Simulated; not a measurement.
# HO2 (hydroperoxy): UB3LYP/STO-3G

What is the vertical electron affinity of HO2 (hydroperoxy) at UB3LYP/STO-3G? 

The results are computed with an electronic-structure code.

50 further runs of the same task are left out: 16 that didn't finish, 34 set aside as unsound or not needed.

**What is known from experiment.**

Laser magnetic resonance on the gaseous radical gives the rotational constants. An early determination, taken from a reference work, has A = 20.358 ± 0.003 cm⁻¹, B = 1.1179 ± 0.0008 cm⁻¹ and C = 1.0567 ± 0.0005 cm⁻¹ [3].

Matrix-isolation spectroscopy gives the vibrational fundamentals. A reference work lists the O–H stretch at 3414 cm⁻¹, the bend at 1389 cm⁻¹ and the O–O stretch at 1101 cm⁻¹ [8]. Infrared spectra of carbon-doped solid argon at 10 K, irradiated with vacuum-ultraviolet light, show a band at 1388.5 cm⁻¹ that is assigned to HOO and labelled ν₁ [7]. Its position is that of the bend, usually numbered ν₂. The O–H stretch needs the most care in a comparison: a harmonic calculation on the free molecule should lie higher by roughly 250 cm⁻¹, mostly through anharmonicity, with a matrix shift of some 20 cm⁻¹ included.

Electron spectroscopy of the gas gives a vertical ionisation energy of 11.5 eV for the outermost valence shell [1]. Another reference work gives a first ionisation energy of 11.35 ± 0.01 eV [2]. The lower figure is what would be expected of an adiabatic threshold, so the two need not conflict.

Thermochemical compilations give the enthalpy of formation of the gas from the elements. One evaluation has 15.2 kJ/mol at 0 K and 12.3 kJ/mol at 298 K [4]. An older 298 K value of 13.8 ± 3.3 kJ/mol [6] agrees with the latter within its uncertainty, whereas another old value, 22.2 ± 8 kJ/mol [5], is too high. Zero-point motion raises the 0 K enthalpy by roughly 15 kJ/mol over a purely electronic reaction energy, because the radical holds more zero-point energy than the H₂ and O₂ from which it is formed.

Sources

[1] a printed reference work, on molecular photoionization in astrophysics and aeronomy
[2] a printed reference work, on ionisation energies of gas-phase atoms and small molecules
[3] a printed reference work, on laser magnetic resonance spectra of gaseous free radicals
[4] a printed reference work, on gas-phase enthalpies of formation of atmospheric species
[5] a printed reference work, on heats of formation of free radicals
[6] a printed reference work, on standard thermodynamic properties of minerals and gases
[7] "Laboratory experiments on the low temperature formation of carbonaceous grains in the ISM" (2017, arXiv:1710.08445)
[8] a printed reference work, on vibrational frequencies of small inorganic molecules

The runs below aren't set against these values.

**1. The system as given**

The species is HO2 (3 atoms), meant as a doublet with charge 0. As SMILES, `[O]O`. The shape is that of a PBE0-D4/def2-TZVP optimisation.

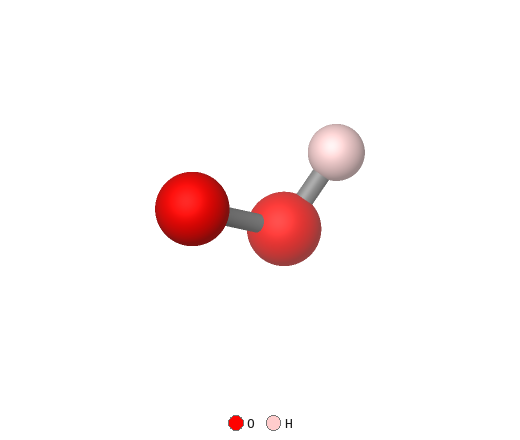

Viewed from a chosen angle; oxygen red, hydrogen pink.

**2. A single-point energy at UB3LYP/STO-3G**

in.yaml

```yaml
crystal:
  periodic: [false, false, false]
  atoms:
    - symbol: O
      position_ang: [-0.355150, 0.941950, -0.088650]
    - symbol: O
      position_ang: [-0.244540, -0.359400, -0.172440]
    - symbol: H
      position_ang: [0.599690, -0.582550, 0.261090]
basis:
  gaussian:
    orbitals: STO-3G
magnetization:
  spin_polarized: true
  initial_magnetization: 1
hamiltonian:
  xc: {name: B3LYP}
accuracy: high
```

Started as:

```sh
dft run in.yaml --threads 1 --pin off --max-ram 3480MiB --events-out events.jsonl --progress --plain --runs-dir runs
```

Output:

```text
Warning: RAYON_NUM_THREADS=1 ignored (pool sized by the plan → 1); use --threads N
Functional definition: B3LYP
  name "B3LYP"
  parameter a0 = 0.2
  parameter ax = 0.72
  parameter ac = 0.81
  exchange = (1 - a0 - ax)*slater_x + ax*b88_x + a0*exact_x
  correlation = (1 - ac)*vwn_rpa_c + ac*lyp_c
168 factors; integrals over basis functions are off by at most 3.9e-8 eV
mean field evaluation 1: about -4048.4438 eV, gradient 1.4e1 eV
mean field evaluation 2: about -4047.4685 eV, gradient 2.0e1 eV
mean field evaluation 4: about -4049.8283 eV, gradient 4.8e-1 eV
mean field evaluation 8: about -4049.8347 eV, gradient 1.1e-2 eV
mean field evaluation 16: about -4049.8347 eV, gradient 5.3e-7 eV
mean field -4049.83468347 eV, -148.8286795412 hartree, gradient 4.0e-8 eV, S^2 0.750527; 1 other end points of the search recorded, 0 dependent functions left out
reference -4049.83470051 eV, -148.8286801672 hartree; 9, 8 occupied and 2, 3 virtual orbitals, 168 factors
Total energy: -4049.83470051 eV, -148.8286801672 hartree
```

It took 0.74 s on 1 thread of Arm Neoverse V2, shared host; peak memory 0.094 GiB.

**3. The singlet anion, same level**

in.yaml

```yaml
crystal:
  periodic: [false, false, false]
  atoms:
    - {symbol: O, position_ang: [-0.355150, 0.941950, -0.088650]}
    - {symbol: O, position_ang: [-0.244540, -0.359400, -0.172440]}
    - {symbol: H, position_ang: [0.599690, -0.582550, 0.261090]}
basis:
  gaussian:
    orbitals: STO-3G
total_charge: -1
accuracy: high
hamiltonian:
  xc: {name: B3LYP}
```

Started as:

```sh
dft run in.yaml --threads 1 --pin off --max-ram 3480MiB --events-out events.jsonl --progress --plain --runs-dir runs
```

Output (excerpt; [...] marks lines left out):

```text
Warning: RAYON_NUM_THREADS=1 ignored (pool sized by the plan → 1); use --threads N
[... 7 set-up lines as earlier in the session ...]
168 factors; integrals over basis functions are off by at most 3.9e-8 eV
mean field evaluation 1: about -4040.8732 eV, gradient 2.4e1 eV
mean field evaluation 2: about -4040.2426 eV, gradient 2.7e1 eV
mean field evaluation 4: about -4042.7063 eV, gradient 4.6e-1 eV
mean field evaluation 8: about -4042.7220 eV, gradient 1.0e-3 eV
mean field evaluation 16: about -4042.7220 eV, gradient 1.5e-8 eV
mean field -4042.72196297 eV, -148.5672918837 hartree, gradient 1.5e-8 eV, S^2 0.000000; 0 other end points of the search recorded, 0 dependent functions left out
reference -4042.72197923 eV, -148.5672924812 hartree; 9, 9 occupied and 2, 2 virtual orbitals, 168 factors
Total energy: -4042.72197923 eV, -148.5672924812 hartree
```

It took 0.4 s on 1 thread of Arm Neoverse V2, shared host.

**4. Summary of results**

Level: UB3LYP/STO-3G.

```
                                         quantity          value
                        doublet HO2: total energy  -148.82868 Eh
                                doublet HO2: ⟨S²⟩          0.751
                      singlet anion: total energy  -148.56729 Eh
vertical electron affinity (to the singlet anion)      -7.113 eV
```

The anion lies 7.11 eV (164 kcal/mol) above the neutral: the electron isn't bound at this level, and such a value depends on the basis. Without diffuse functions anions come out too high. In a minimal basis such a difference can be off by several eV, whatever the method.
